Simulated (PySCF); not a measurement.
# NO2 (nitrogen dioxide): UPBE/STO-6G

What is the energy change on altering one bond length of NO2 (nitrogen dioxide) at UPBE/STO-6G? Input form: a Python script.

The results are computed with PySCF 2.14.0.

17 further runs of the same task are left out: 7 that didn't finish, 10 set aside as unsound or not needed.

**What is known from experiment.**

Nitrogen dioxide is a bent molecule. In the gas phase, a compiled structure gives an N–O bond length of 1.188 ± 0.005 Å and an O–N–O angle of 134.10 ± 0.25° [4].

Its compiled enthalpy of formation from the elements, for the ideal gas at 0 K, is 8.59 ± 0.2 kcal/mol [1]. At 298 K, reference works give 34.23 ± 0.5 kJ/mol [2] and 7.93 kcal/mol [3]. The second of these is about 33 kJ/mol, so the two differ by roughly 1 kJ/mol, more than the uncertainty attached to the first. The molar heat capacity of the gas at constant volume is listed as 6.9 cal/(mol K) at room temperature [8].

The first adiabatic ionisation energy is 9.586 ± 0.002 eV [6] and the electron affinity 2.273 eV [7], both compiled values. The gas-phase proton affinity is tabulated as 591.0 kJ/mol [5]. For the oxygen 1s level, a compilation of gas-phase photoelectron data gives a binding energy of 541.3 eV [11].

The permanent electric dipole moment is listed as 0.316 × 10⁻¹⁸ esu cm, and the mean polarisability volume as 30.2 × 10⁻²⁵ cm³ [9].

In the near infrared, the ν₁+3ν₃ combination band of the main isotopologue, ¹⁶O¹⁴N¹⁶O, is centred at 5984.7 cm⁻¹, a value quoted from earlier work [10]. The same band of ¹⁸O¹⁴N¹⁸O was first observed at 5854 cm⁻¹, with a Fourier-transform spectrometer coupled to an optical cavity that lengthens the absorption path [10]. That measurement was made at room temperature on a gas mixture at a total pressure of 8.2 mbar, prepared by oxygen exchange between NO₂ and H₂¹⁸O [10]. Replacing both oxygen atoms thus lowers the band centre by about 131 cm⁻¹. Because of anharmonicity, both centres lie below the corresponding sums of harmonic wavenumbers.

Sources

[1] a printed reference work, on enthalpies of formation of small gas molecules
[2] a printed reference work, on thermodynamic properties of minerals and nitrogen compounds
[3] a printed reference work, on thermochemical properties of nickel, niobium and nitrogen compounds
[4] a printed reference work, on bond lengths and angles of inorganic molecules
[5] a printed reference work, on gas-phase proton affinities and ionisation energies
[6] a printed reference work, on ionisation energies of gas-phase atoms and small molecules
[7] a printed reference work, on electron affinities and ionization of atoms and molecules
[8] a printed reference work, on kinetic theory and specific heats of gases
[9] a printed reference work, on physical properties of adsorbate gases and vapors
[10] "Experimental observation of the ν1+3ν3 combination bands of 16O14N18O and 18O14N18O in the near infrared spectral region" (2024, doi:10.1016/j.heliyon.2024.e24853)
[11] a printed reference work, on core-level binding energies from photoelectron spectroscopy

This is context; the session makes no direct comparison.

## 1. Starting point

The species is NO2 (3 atoms), meant as a doublet with charge 0. SMILES: `[O]N=O`. Geometry: relaxed at PBE0-D4/def2-TZVP.

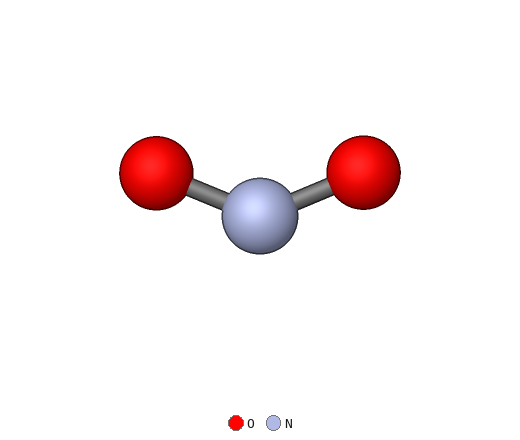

The structure, seen from a chosen angle (oxygen red, nitrogen light blue).

## 2. The energy at UPBE/STO-6G

run.py

```python
# nitrogen dioxide
from pyscf import gto, dft

molecule = gto.Mole()
molecule.atom = '''
O      0.396389    -2.045043     0.001172
N     -0.501666    -0.017215    -0.275692
O      0.105239     2.062258     0.274521
'''
molecule.max_memory = 1860
molecule.charge = 0
molecule.spin = 1
molecule.verbose = 3
molecule.unit = 'bohr'
molecule.basis = 'sto-6g'
molecule.build()

mf = dft.UKS(molecule, xc='pbe')
mf.grids.level = 5
mf.conv_tol = 1e-10
mf.kernel()
if not mf.converged:
    mf = mf.newton().run(mf.mo_coeff, mf.mo_occ)

energy = mf.e_tot
print('E(%s) = %.9f' % ('PBE', energy))
```

On the command line:

```console
$ OMP_NUM_THREADS=1 python run.py
```

Output:

```text
WARN: HOMO -0.138331763050772 >= LUMO -0.138331763050771

converged SCF energy = -204.020320241134  <S^2> = 0.75057917  2S+1 = 2.0005791
E(PBE) = -204.020320241
```

Run time: 3.3 s. Hardware: 1 thread of Arm Neoverse V1, shared host; peak memory 0.18 GiB.

## 3. The distorted shape

input.py

```python
from pyscf import gto, dft

mol = gto.M(
    atom=[
    ('O', (-0.175638, -2.402703, -0.348777)),
    ('N', (-0.650868, -1.329623, -0.495287)),
    ('O', (0.055690, 1.091300, 0.145270)),
],
    basis='sto-6g',
    max_memory=1860,
    spin=1,
    verbose=4,
)

mf = dft.UKS(mol, xc='pbe')
mf.grids.level = 5
mf.conv_tol = 1e-10
mf.kernel()
if not mf.converged:
    mf = mf.newton().run(mf.mo_coeff, mf.mo_occ)

e_final = mf.e_tot
print(f'total energy: {e_final:.8f} hartree')
```

On the command line:

```console
$ OMP_NUM_THREADS=1 python input.py
```

Output:

```text
PySCF version 2.14.0

[INPUT] num. atoms = 3
[INPUT] num. electrons = 23
[INPUT] charge = 0
[INPUT] spin (= nelec alpha-beta = 2S) = 1
[INPUT] symmetry False subgroup None
[INPUT] Mole.unit = angstrom
[INPUT] Symbol           X                Y                Z      unit          X                Y                Z       unit  Magmom
[INPUT]  1 O     -0.175638000000  -2.402703000000  -0.348777000000 AA   -0.331907717066  -4.540450628671  -0.659093008547 Bohr   0.0
[INPUT]  2 N     -0.650868000000  -1.329623000000  -0.495287000000 AA   -1.229962263243  -2.512623318923  -0.935956783057 Bohr   0.0
[INPUT]  3 O      0.055690000000   1.091300000000   0.145270000000 AA    0.105238847877   2.062258119738   0.274520514116 Bohr   0.0

nuclear repulsion = 46.0217597332082
number of shells = 9
number of NR pGTOs = 90
number of NR cGTOs = 15
basis = sto-6g
ecp = {}

******** <class 'pyscf.dft.uks.UKS'> ********
method = UKS
initial guess = minao
damping factor = 0
level_shift factor = 0
DIIS = <class 'pyscf.scf.diis.CDIIS'>
diis_start_cycle = 1
diis_space = 8
diis_damp = 0
SCF conv_tol = 1e-10
SCF conv_tol_grad = None
SCF max_cycles = 50
direct_scf = True
direct_scf_tol = 1e-13
number electrons alpha = 12  beta = 11
XC library pyscf.dft.libxc version 7.0.0
    S. Lehtola, C. Steigemann, M. J.T. Oliveira, and M. A.L. Marques.,  SoftwareX 7, 1–5 (2018)
XC functionals = pbe
    J. P. Perdew, K. Burke, and M. Ernzerhof.,  Phys. Rev. Lett. 77, 3865 (1996)
    J. P. Perdew, K. Burke, and M. Ernzerhof.,  Phys. Rev. Lett. 78, 1396 (1997)
    J. P. Perdew, K. Burke, and M. Ernzerhof.,  Phys. Rev. Lett. 77, 3865 (1996)
    J. P. Perdew, K. Burke, and M. Ernzerhof.,  Phys. Rev. Lett. 78, 1396 (1997)
radial grids:
    Treutler-Ahlrichs [JCP 102, 346 (1995); DOI:10.1063/1.469408] (M4) radial grids

[... 65 lines left out ...]
[... the frontier-level lines of each cycle are left out ...]
[... 5 lines left out ...]
[... 5 lines left out ...]
[... 18 lines left out ...]
SCF not converged.
SCF energy = -199.240702110506 after 50 cycles  <S^2> = 0.75148857  2S+1 = 2.001488
[... 41 lines left out ...]
ah_level_shift = 0
ah_conv_tol = 1e-12
ah_lindep = 1e-14
ah_start_cycle = 1
ah_max_cycle = 40
ah_grad_trust_region = 2.5
kf_interval = 4
kf_trust_region = 5
canonicalization = True
Set conv_tol_grad to 1e-05


Initial guess E= -199.240702110506  |g|= 0.365872
macro= 0  E= -199.449769204036  delta_E= -0.209067  |g|= 0.365872  1 KF 6 JK
macro= 1  E= -201.543377490504  delta_E= -2.09361  |g|= 1.33712  3 KF 15 JK
macro= 2  E= -203.015267431178  delta_E= -1.47189  |g|= 0.91924  3 KF 15 JK
macro= 3  E= -203.561325972715  delta_E= -0.546059  |g|= 0.430095  3 KF 16 JK
macro= 4  E= -203.781096754197  delta_E= -0.219771  |g|= 0.226567  3 KF 17 JK
macro= 5  E= -203.896357510316  delta_E= -0.115261  |g|= 0.102821  3 KF 19 JK
macro= 6  E= -203.921676984846  delta_E= -0.0253195  |g|= 0.0294612  4 KF 23 JK
macro= 7  E= -203.922102200205  delta_E= -0.000425215  |g|= 0.0107378  3 KF 14 JK
macro= 8  E= -203.925385031564  delta_E= -0.00328283  |g|= 0.00631078  3 KF 12 JK
macro= 9  E= -203.926167048226  delta_E= -0.000782017  |g|= 0.007726  2 KF 8 JK
macro= 10  E= -203.927994454962  delta_E= -0.00182741  |g|= 0.00794026  3 KF 11 JK
macro= 11  E= -203.92907474525  delta_E= -0.00108029  |g|= 0.0050781  3 KF 10 JK
macro= 12  E= -203.929762926328  delta_E= -0.000688181  |g|= 0.0117458  2 KF 8 JK
macro= 13  E= -203.930256045673  delta_E= -0.000493119  |g|= 0.00811491  2 KF 7 JK
macro= 14  E= -203.930470646656  delta_E= -0.000214601  |g|= 0.00490427  2 KF 7 JK
macro= 15  E= -203.930786768534  delta_E= -0.000316122  |g|= 0.00243025  3 KF 11 JK
macro= 16  E= -203.93082227849  delta_E= -3.551e-05  |g|= 0.00164133  2 KF 9 JK
macro= 17  E= -203.930832129769  delta_E= -9.85128e-06  |g|= 0.00013345  4 KF 18 JK
macro= 18  E= -203.930832137046  delta_E= -7.27644e-09  |g|= 6.90522e-06  2 KF 11 JK
macro= 19  E= -203.930832137046  delta_E= 1.7053e-13  |g|= 2.51267e-06  1 KF 2 JK
Canonicalize SCF orbitals
macro X = 20  E=-203.930832137046  |g|= 2.51267e-06  total 53 KF 260 JK
converged SCF energy = -203.930832137046  <S^2> = 1.6248184  2S+1 = 2.7384802
total energy: -203.93083214 hartree
```

Run time: 46 s. Hardware: 1 thread of Arm Neoverse V1, shared host; peak memory 0.36 GiB.

## 4. What came out

At UPBE/STO-6G:

| quantity | value |
| --- | --- |
| first shape: total energy | -204.02032 Eh |
| first shape: dipole moment | 0.12 D |
| first shape: HOMO energy (highest over α and β) | -2.46 eV |
| first shape: LUMO energy (lowest over α and β) | -1.00 eV |
| first shape: ⟨S²⟩ | 0.751 |
| distorted shape: total energy | -203.93083 Eh |
| distorted shape: dipole moment | 0.45 D |
| distorted shape: HOMO energy (highest over α and β) | -1.66 eV |
| distorted shape: LUMO energy (lowest over α and β) | -1.47 eV |
| distorted shape: ⟨S²⟩ | 1.625 |
| energy change with the N2–O3 bond stretched from 1.183 to 2.602 Å | 2.435 eV |

What this shows: With the N2–O3 bond stretched from 1.183 to 2.602 Å the energy rises by 2.44 eV (235 kJ/mol). The first shape isn't relaxed at this level, so the change isn't measured from a minimum. The minimal basis adds a large error of its own. Mulliken charges (first shape) run from -0.06 on O1 to +0.11 on N2. ⟨S²⟩ (distorted shape) is 1.62 where a pure doublet has 0.75: the reference is spin-contaminated.
